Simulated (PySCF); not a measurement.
# AlCl₃: electronic structure in real space, part 3 of 3

Aim: take AlCl₃ and analyse its density (charges, bond critical points, surface potential), see where an electron leaves and enters and measure its response to a uniform field.

PySCF 2.14.0; Gaussian basis, gas phase. The steps go on from the part before.

## (6) Response to an electric field (PBE/def2-tzvp)

input.py

```python
import numpy as np
from pyscf import gto, scf, dft
from pyscf.scf import atom_ks, atom_hf
from scipy.linalg import block_diag

def solve(mol, dm0=None, hcore=None):
    mf = (dft.UKS if mol.spin else dft.RKS)(mol, xc='pbe')
    mf.grids.level = 3
    mf = mf.density_fit(auxbasis='def2-universal-jkfit')
    mf.conv_tol, mf.max_cycle = 1e-8, 80
    if hcore is not None:
        mf.get_hcore = lambda *args: hcore
    mf.kernel(dm0)
    if not mf.converged:
        mf = mf.newton().run(mf.mo_coeff, mf.mo_occ, max_cycle=30)
    assert mf.converged, 'SCF not converged'
    return mf

mol = gto.M(atom='''
Cl     1.01507     1.75789     0.00000
Al    -0.00019     0.00000     0.00000
Cl     1.01492    -1.75798     0.00000
Cl    -2.02984     0.00009     0.00000
''', basis='def2-tzvp', charge=0, spin=0, verbose=4)
field = np.array([0.004, 0.0, 0.0])  # atomic units
mol.set_common_orig(mol.atom_charges() @ mol.atom_coords() / mol.atom_charges().sum())
mf = solve(mol)
out = dict(dm0=mf.make_rdm1(), d0=mf.dip_moment(unit='AU'), e0=mf.e_tot)
for name, sign in (('p', 1), ('m', -1)):
    h = mf.get_hcore() + sign * np.einsum('x,xij->ij', field, mol.intor('int1e_r'))
    mi = solve(mol, mf.make_rdm1(), h)
    out.update({'dm' + name: mi.make_rdm1(), 'd' + name: mi.dip_moment(unit='AU'), 'e' + name: mi.e_tot})
# spherically averaged free atoms, for the promolecule
atm = atom_ks.get_atm_nrks(mol, xc='pbe')
pro = block_diag(*[(atm[a[0]][2] * atm[a[0]][3]) @ atm[a[0]][2].T for a in mol._atom])
np.savez('result.npz', pro=pro, **out)
```

The run is started by

```sh
$ OMP_NUM_THREADS=1 python input.py
```

Output:

```text
[ENV] PYSCF_TMPDIR <dir>
[ENV] PYSCF_MAX_MEMORY 2200
[INPUT] verbose = 4
[INPUT] num. atoms = 4
[INPUT] num. electrons = 64
[INPUT] charge = 0
[INPUT] spin (= nelec alpha-beta = 2S) = 0
[INPUT] symmetry False subgroup None
[INPUT] Mole.unit = angstrom
[INPUT] Symbol           X                Y                Z      unit          X                Y                Z       unit  Magmom
[INPUT]  1 Cl     1.015070000000   1.757890000000   0.000000000000 AA    1.918204297262   3.321930657112   0.000000000000 Bohr   0.0
[INPUT]  2 Al    -0.000190000000   0.000000000000   0.000000000000 AA   -0.000359047964   0.000000000000   0.000000000000 Bohr   0.0
[INPUT]  3 Cl     1.014920000000  -1.757980000000   0.000000000000 AA    1.917920838344  -3.322100732463   0.000000000000 Bohr   0.0
[INPUT]  4 Cl    -2.029840000000   0.000090000000   0.000000000000 AA   -3.835841676687   0.000170075351   0.000000000000 Bohr   0.0

nuclear repulsion = 303.332242151233
number of shells = 52
number of NR pGTOs = 252
number of NR cGTOs = 148
basis = def2-tzvp
ecp = {}

******** <class 'pyscf.df.df_jk.DFRKS'> ********
method = DFRKS
initial guess = minao
damping factor = 0
level_shift factor = 0
DIIS = <class 'pyscf.scf.diis.CDIIS'>
diis_start_cycle = 1
diis_space = 8
diis_damp = 0
SCF conv_tol = 1e-08
SCF conv_tol_grad = None
SCF max_cycles = 80
direct_scf = False
XC library pyscf.dft.libxc version 7.0.0
    S. Lehtola, C. Steigemann, M. J.T. Oliveira, and M. A.L. Marques.,  SoftwareX 7, 1–5 (2018)
XC functionals = pbe
    J. P. Perdew, K. Burke, and M. Ernzerhof.,  Phys. Rev. Lett. 77, 3865 (1996)
    J. P. Perdew, K. Burke, and M. Ernzerhof.,  Phys. Rev. Lett. 78, 1396 (1997)
    J. P. Perdew, K. Burke, and M. Ernzerhof.,  Phys. Rev. Lett. 77, 3865 (1996)
    J. P. Perdew, K. Burke, and M. Ernzerhof.,  Phys. Rev. Lett. 78, 1396 (1997)
radial grids:
    Treutler-Ahlrichs [JCP 102, 346 (1995); DOI:10.1063/1.469408] (M4) radial grids

becke partition: Becke, JCP 88, 2547 (1988); DOI:10.1063/1.454033
pruning grids: <function nwchem_prune at 0x782ec6c5f600>
grids dens level: 3
symmetrized grids: False
atomic radii adjust function: <function treutler_atomic_radii_adjust at 0x782ec6c5fba0>
small_rho_cutoff = 0
Set gradient conv threshold to 0.0001
Initial guess from minao.
tot grids = 75824
init E= -1622.90280651664
  HOMO = -0.344417625131444  LUMO = -0.080811346654059  gap/eV = 7.17309
cycle= 1 E= -1622.54360875771  delta_E= 0.359  |g|= 0.412  |ddm|= 2.03
  HOMO = -0.246793184839006  LUMO = -0.0609019337387257  gap/eV = 5.05836
cycle= 2 E= -1622.50722477622  delta_E= 0.0364  |g|= 0.592  |ddm|= 0.931
  HOMO = -0.28578965854643  LUMO = -0.0592178598795877  gap/eV = 6.16533
cycle= 3 E= -1622.58649563961  delta_E= -0.0793  |g|= 0.0992  |ddm|= 0.536
  HOMO = -0.293051608572503  LUMO = -0.0698626526375987  gap/eV = 6.07328
cycle= 4 E= -1622.58847309529  delta_E= -0.00198  |g|= 0.044  |ddm|= 0.107
  HOMO = -0.291665586670535  LUMO = -0.0666885528235939  gap/eV = 6.12194
cycle= 5 E= -1622.58902635652  delta_E= -0.000553  |g|= 0.00217  |ddm|= 0.0375
  HOMO = -0.291909941798045  LUMO = -0.0668857594931745  gap/eV = 6.12322
cycle= 6 E= -1622.58902705997  delta_E= -7.03e-07  |g|= 0.000504  |ddm|= 0.00191
  HOMO = -0.291882234507503  LUMO = -0.0668801654526055  gap/eV = 6.12262
cycle= 7 E= -1622.5890270844  delta_E= -2.44e-08  |g|= 3.9e-05  |ddm|= 0.000266
  HOMO = -0.291885956673302  LUMO = -0.0668810547362004  gap/eV = 6.12270
cycle= 8 E= -1622.58902708483  delta_E= -4.27e-10  |g|= 3.75e-06  |ddm|= 4.05e-05
  HOMO = -0.291886127967703  LUMO = -0.0668816027021893  gap/eV = 6.12268
Extra cycle  E= -1622.58902708482  delta_E= 5.91e-12  |g|= 4.76e-06  |ddm|= 7.91e-06
converged SCF energy = -1622.58902708482
Dipole moment(X, Y, Z, A.U.): -0.00084,  0.00000, -0.00000

******** <class 'pyscf.df.df_jk.DFRKS'> ********
method = DFRKS
initial guess = minao
damping factor = 0
level_shift factor = 0
DIIS = <class 'pyscf.scf.diis.CDIIS'>
diis_start_cycle = 1
diis_space = 8
diis_damp = 0
SCF conv_tol = 1e-08
SCF conv_tol_grad = None
SCF max_cycles = 80
direct_scf = False
XC library pyscf.dft.libxc version 7.0.0
    S. Lehtola, C. Steigemann, M. J.T. Oliveira, and M. A.L. Marques.,  SoftwareX 7, 1–5 (2018)
XC functionals = pbe
    J. P. Perdew, K. Burke, and M. Ernzerhof.,  Phys. Rev. Lett. 77, 3865 (1996)
    J. P. Perdew, K. Burke, and M. Ernzerhof.,  Phys. Rev. Lett. 78, 1396 (1997)
    J. P. Perdew, K. Burke, and M. Ernzerhof.,  Phys. Rev. Lett. 77, 3865 (1996)
    J. P. Perdew, K. Burke, and M. Ernzerhof.,  Phys. Rev. Lett. 78, 1396 (1997)
radial grids:
    Treutler-Ahlrichs [JCP 102, 346 (1995); DOI:10.1063/1.469408] (M4) radial grids

becke partition: Becke, JCP 88, 2547 (1988); DOI:10.1063/1.454033
pruning grids: <function nwchem_prune at 0x782ec6c5f600>
grids dens level: 3
symmetrized grids: False
atomic radii adjust function: <function treutler_atomic_radii_adjust at 0x782ec6c5fba0>
small_rho_cutoff = 0
Overwritten attributes  get_hcore  of <class 'pyscf.df.df_jk.DFRKS'>
Set gradient conv threshold to 0.0001
tot grids = 75824
init E= -1622.58902372643
  HOMO = -0.289016073961479  LUMO = -0.0672317551315404  gap/eV = 6.03506
cycle= 1 E= -1622.5890786752  delta_E= -5.49e-05  |g|= 0.036  |ddm|= 0.106
  HOMO = -0.29203236668182  LUMO = -0.0669759183114088  gap/eV = 6.12410
cycle= 2 E= -1622.58861795631  delta_E= 0.000461  |g|= 0.056  |ddm|= 0.0807
  HOMO = -0.290759852703022  LUMO = -0.0671354055360221  gap/eV = 6.08513
cycle= 3 E= -1622.58952700738  delta_E= -0.000909  |g|= 0.00475  |ddm|= 0.0463
  HOMO = -0.290790020819291  LUMO = -0.0670880683528925  gap/eV = 6.08724
cycle= 4 E= -1622.58953215771  delta_E= -5.15e-06  |g|= 0.00108  |ddm|= 0.00381
  HOMO = -0.290739327951053  LUMO = -0.0671214501808977  gap/eV = 6.08495
cycle= 5 E= -1622.5895325252  delta_E= -3.67e-07  |g|= 0.000277  |ddm|= 0.0012
  HOMO = -0.290738189269203  LUMO = -0.0671064494307182  gap/eV = 6.08533
cycle= 6 E= -1622.58953254442  delta_E= -1.92e-08  |g|= 8.26e-05  |ddm|= 0.000276
  HOMO = -0.290738444668218  LUMO = -0.0671097650420623  gap/eV = 6.08525
cycle= 7 E= -1622.58953254618  delta_E= -1.77e-09  |g|= 1.69e-05  |ddm|= 7.29e-05
  HOMO = -0.290739087640689  LUMO = -0.0671087212671286  gap/eV = 6.08529
Extra cycle  E= -1622.58953254613  delta_E= 5.64e-11  |g|= 2.25e-05  |ddm|= 2.87e-05
converged SCF energy = -1622.58953254613
Dipole moment(X, Y, Z, A.U.):  0.25359,  0.00000,  0.00000

******** <class 'pyscf.df.df_jk.DFRKS'> ********
method = DFRKS
initial guess = minao
damping factor = 0
level_shift factor = 0
DIIS = <class 'pyscf.scf.diis.CDIIS'>
diis_start_cycle = 1
diis_space = 8
diis_damp = 0
SCF conv_tol = 1e-08
SCF conv_tol_grad = None
SCF max_cycles = 80
direct_scf = False
XC library pyscf.dft.libxc version 7.0.0
    S. Lehtola, C. Steigemann, M. J.T. Oliveira, and M. A.L. Marques.,  SoftwareX 7, 1–5 (2018)
XC functionals = pbe
    J. P. Perdew, K. Burke, and M. Ernzerhof.,  Phys. Rev. Lett. 77, 3865 (1996)
    J. P. Perdew, K. Burke, and M. Ernzerhof.,  Phys. Rev. Lett. 78, 1396 (1997)
    J. P. Perdew, K. Burke, and M. Ernzerhof.,  Phys. Rev. Lett. 77, 3865 (1996)
    J. P. Perdew, K. Burke, and M. Ernzerhof.,  Phys. Rev. Lett. 78, 1396 (1997)
radial grids:
    Treutler-Ahlrichs [JCP 102, 346 (1995); DOI:10.1063/1.469408] (M4) radial grids

becke partition: Becke, JCP 88, 2547 (1988); DOI:10.1063/1.454033
pruning grids: <function nwchem_prune at 0x782ec6c5f600>
grids dens level: 3
symmetrized grids: False
atomic radii adjust function: <function treutler_atomic_radii_adjust at 0x782ec6c5fba0>
small_rho_cutoff = 0
Set gradient conv threshold to 0.0001
tot grids = 75824
init E= -1622.5890304432
  HOMO = -0.287585030548446  LUMO = -0.0672274422322717  gap/eV = 5.99624
cycle= 1 E= -1622.58907130136  delta_E= -4.09e-05  |g|= 0.0365  |ddm|= 0.106
  HOMO = -0.292049695697458  LUMO = -0.0669694344438442  gap/eV = 6.12475
cycle= 2 E= -1622.58857457937  delta_E= 0.000497  |g|= 0.0574  |ddm|= 0.0829
  HOMO = -0.290410193951686  LUMO = -0.0671294504117817  gap/eV = 6.07578
cycle= 3 E= -1622.58953354676  delta_E= -0.000959  |g|= 0.00489  |ddm|= 0.0477
  HOMO = -0.290443596376178  LUMO = -0.0670836799071162  gap/eV = 6.07793
cycle= 4 E= -1622.58953904033  delta_E= -5.49e-06  |g|= 0.00114  |ddm|= 0.00389
  HOMO = -0.290367078436147  LUMO = -0.0671162671508475  gap/eV = 6.07496
cycle= 5 E= -1622.58953946241  delta_E= -4.22e-07  |g|= 0.000271  |ddm|= 0.00127
  HOMO = -0.290363863748395  LUMO = -0.0671014013853821  gap/eV = 6.07528
cycle= 6 E= -1622.58953948038  delta_E= -1.8e-08  |g|= 9.11e-05  |ddm|= 0.000276
  HOMO = -0.290364684960639  LUMO = -0.0671051473301076  gap/eV = 6.07520
cycle= 7 E= -1622.58953948254  delta_E= -2.16e-09  |g|= 1.81e-05  |ddm|= 8.05e-05
  HOMO = -0.290365757251981  LUMO = -0.0671039392679666  gap/eV = 6.07526
Extra cycle  E= -1622.58953948246  delta_E= 7.41e-11  |g|= 2.43e-05  |ddm|= 3.11e-05
converged SCF energy = -1622.58953948246
Dipole moment(X, Y, Z, A.U.): -0.25538,  0.00000, -0.00000
Spherically averaged atomic KS for {'Cl', 'Al'}

******** <class 'pyscf.scf.atom_ks.AtomSphAverageRKS'> ********
method = AtomSphAverageRKS
initial guess = vsap
damping factor = 0
level_shift factor = 0
diis_start_cycle = 1
diis_space = 12
SCF conv_tol = 1e-09
SCF conv_tol_grad = None
SCF max_cycles = 50
direct_scf = True
direct_scf_tol = 1e-13
XC library pyscf.dft.libxc version 7.0.0
    S. Lehtola, C. Steigemann, M. J.T. Oliveira, and M. A.L. Marques.,  SoftwareX 7, 1–5 (2018)
XC functionals = pbe
    J. P. Perdew, K. Burke, and M. Ernzerhof.,  Phys. Rev. Lett. 77, 3865 (1996)
    J. P. Perdew, K. Burke, and M. Ernzerhof.,  Phys. Rev. Lett. 78, 1396 (1997)
    J. P. Perdew, K. Burke, and M. Ernzerhof.,  Phys. Rev. Lett. 77, 3865 (1996)
    J. P. Perdew, K. Burke, and M. Ernzerhof.,  Phys. Rev. Lett. 78, 1396 (1997)
radial grids:
    Treutler-Ahlrichs [JCP 102, 346 (1995); DOI:10.1063/1.469408] (M4) radial grids

becke partition: Becke, JCP 88, 2547 (1988); DOI:10.1063/1.454033
pruning grids: <function nwchem_prune at 0x782ec6c5f600>
grids dens level: 3
symmetrized grids: False
atomic radii adjust function: <function treutler_atomic_radii_adjust at 0x782ec6c5fba0>
User specified grid scheme (100, 434)
small_rho_cutoff = 0
Set gradient conv threshold to 3.16228e-05
tot grids = 23744
init E= -156.612173465865
cycle= 1 E= -156.613845041692  delta_E= -0.00167  |g|=    0  |ddm|= 0.136
cycle= 2 E= -156.614003007199  delta_E= -0.000158  |g|=    0  |ddm|= 0.0935
cycle= 3 E= -156.61442797377  delta_E= -0.000425  |g|=    0  |ddm|= 0.05
cycle= 4 E= -156.61442914167  delta_E= -1.17e-06  |g|=    0  |ddm|= 0.00917
cycle= 5 E= -156.614432440427  delta_E= -3.3e-06  |g|=    0  |ddm|= 0.00452
cycle= 6 E= -156.614432447701  delta_E= -7.27e-09  |g|=    0  |ddm|= 0.000669
cycle= 7 E= -156.614432468827  delta_E= -2.11e-08  |g|=    0  |ddm|= 0.000303
cycle= 8 E= -156.614432468806  delta_E= 2.09e-11  |g|=    0  |ddm|= 3.73e-05
Extra cycle  E= -156.614432468829  delta_E= -2.25e-11  |g|=    0  |ddm|= 4.04e-05
Atomic HF for atom  Cl  converged. SCF energy = -156.614432468829

******** <class 'pyscf.scf.atom_ks.AtomSphAverageRKS'> ********
method = AtomSphAverageRKS
initial guess = vsap
damping factor = 0
level_shift factor = 0
diis_start_cycle = 1
diis_space = 12
SCF conv_tol = 1e-09
SCF conv_tol_grad = None
SCF max_cycles = 50
direct_scf = True
direct_scf_tol = 1e-13
XC library pyscf.dft.libxc version 7.0.0
    S. Lehtola, C. Steigemann, M. J.T. Oliveira, and M. A.L. Marques.,  SoftwareX 7, 1–5 (2018)
XC functionals = pbe
    J. P. Perdew, K. Burke, and M. Ernzerhof.,  Phys. Rev. Lett. 77, 3865 (1996)
    J. P. Perdew, K. Burke, and M. Ernzerhof.,  Phys. Rev. Lett. 78, 1396 (1997)
    J. P. Perdew, K. Burke, and M. Ernzerhof.,  Phys. Rev. Lett. 77, 3865 (1996)
    J. P. Perdew, K. Burke, and M. Ernzerhof.,  Phys. Rev. Lett. 78, 1396 (1997)
radial grids:
    Treutler-Ahlrichs [JCP 102, 346 (1995); DOI:10.1063/1.469408] (M4) radial grids

becke partition: Becke, JCP 88, 2547 (1988); DOI:10.1063/1.454033
pruning grids: <function nwchem_prune at 0x782ec6c5f600>
grids dens level: 3
symmetrized grids: False
atomic radii adjust function: <function treutler_atomic_radii_adjust at 0x782ec6c5fba0>
User specified grid scheme (100, 434)
small_rho_cutoff = 0
Set gradient conv threshold to 3.16228e-05
tot grids = 24008
init E= 61.1185502832573
cycle= 1 E= 61.1165916156048  delta_E= -0.00196  |g|=    0  |ddm|= 0.0851
cycle= 2 E= 61.1161792314559  delta_E= -0.000412  |g|=    0  |ddm|= 0.055
cycle= 3 E= 61.1158997875199  delta_E= -0.000279  |g|=    0  |ddm|= 0.0368
cycle= 4 E= 61.115886491952  delta_E= -1.33e-05  |g|=    0  |ddm|= 0.0167
cycle= 5 E= 61.1158765644714  delta_E= -9.93e-06  |g|=    0  |ddm|= 0.00844
cycle= 6 E= 61.1158761930603  delta_E= -3.71e-07  |g|=    0  |ddm|= 0.00284
cycle= 7 E= 61.1158759159452  delta_E= -2.77e-07  |g|=    0  |ddm|= 0.00142
cycle= 8 E= 61.1158759055723  delta_E= -1.04e-08  |g|=    0  |ddm|= 0.000475
cycle= 9 E= 61.1158758978343  delta_E= -7.74e-09  |g|=    0  |ddm|= 0.000237
cycle= 10 E= 61.1158758975449  delta_E= -2.89e-10  |g|=    0  |ddm|= 7.93e-05
Extra cycle  E= 61.1158758974167  delta_E= -1.28e-10  |g|=    0  |ddm|= 5.28e-05
Atomic HF for atom  Al  converged. SCF energy = 61.1158758974167
```

Wall time 18 s (1 thread of Intel Xeon 6975P-C (Granite Rapids), shared host); peak memory 0.51 GiB.

## (7) What the saved matrices give

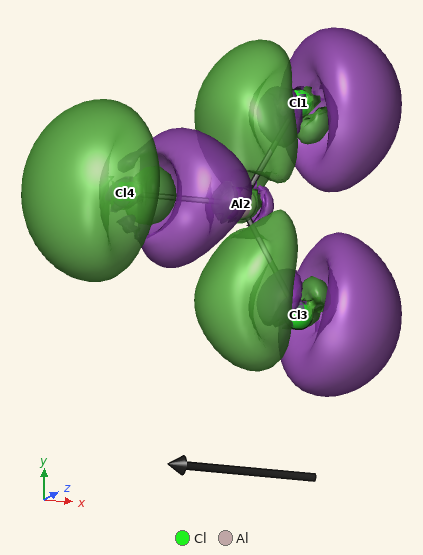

Change of the electron density in a uniform field of 0.21 V/Å along −x (arrow), surfaces at ±0.001 e/Å³ (purple: gain, green: loss).

> What dipole is induced, and what polarisability does it imply?

The induced dipole is 0.65 D (along the field); α along this axis, from the fields in both directions, is 64 bohr³ (9.4 Å³).

## (8) Summary of results

This closing draws on all 3 parts.

| quantity | value |
| --- | --- |
| dipole moment (PBE/def2-tzvp) | 0.00 D |
| HOMO, LUMO (PBE/def2-tzvp) | -7.94, -1.82 eV |
| vertical ionisation energy (PBE/def2-tzvp) | 10.86 eV |
| polarisability along the field (PBE/def2-tzvp) | 63.6 bohr³ |

At PBE/def2-tzvp: The highest Hirshfeld charge is on Al2 (+0.45 e), the lowest on Cl1, Cl3 and Cl4 (−0.15 e). The ionisation energy from two SCF runs, 10.86 eV, lies 2.9 eV above −ε(HOMO) = 7.94 eV of the same level, PBE/def2-tzvp, since self-interaction lifts this functional's HOMO. All values hold at the given geometry, in the gas phase.
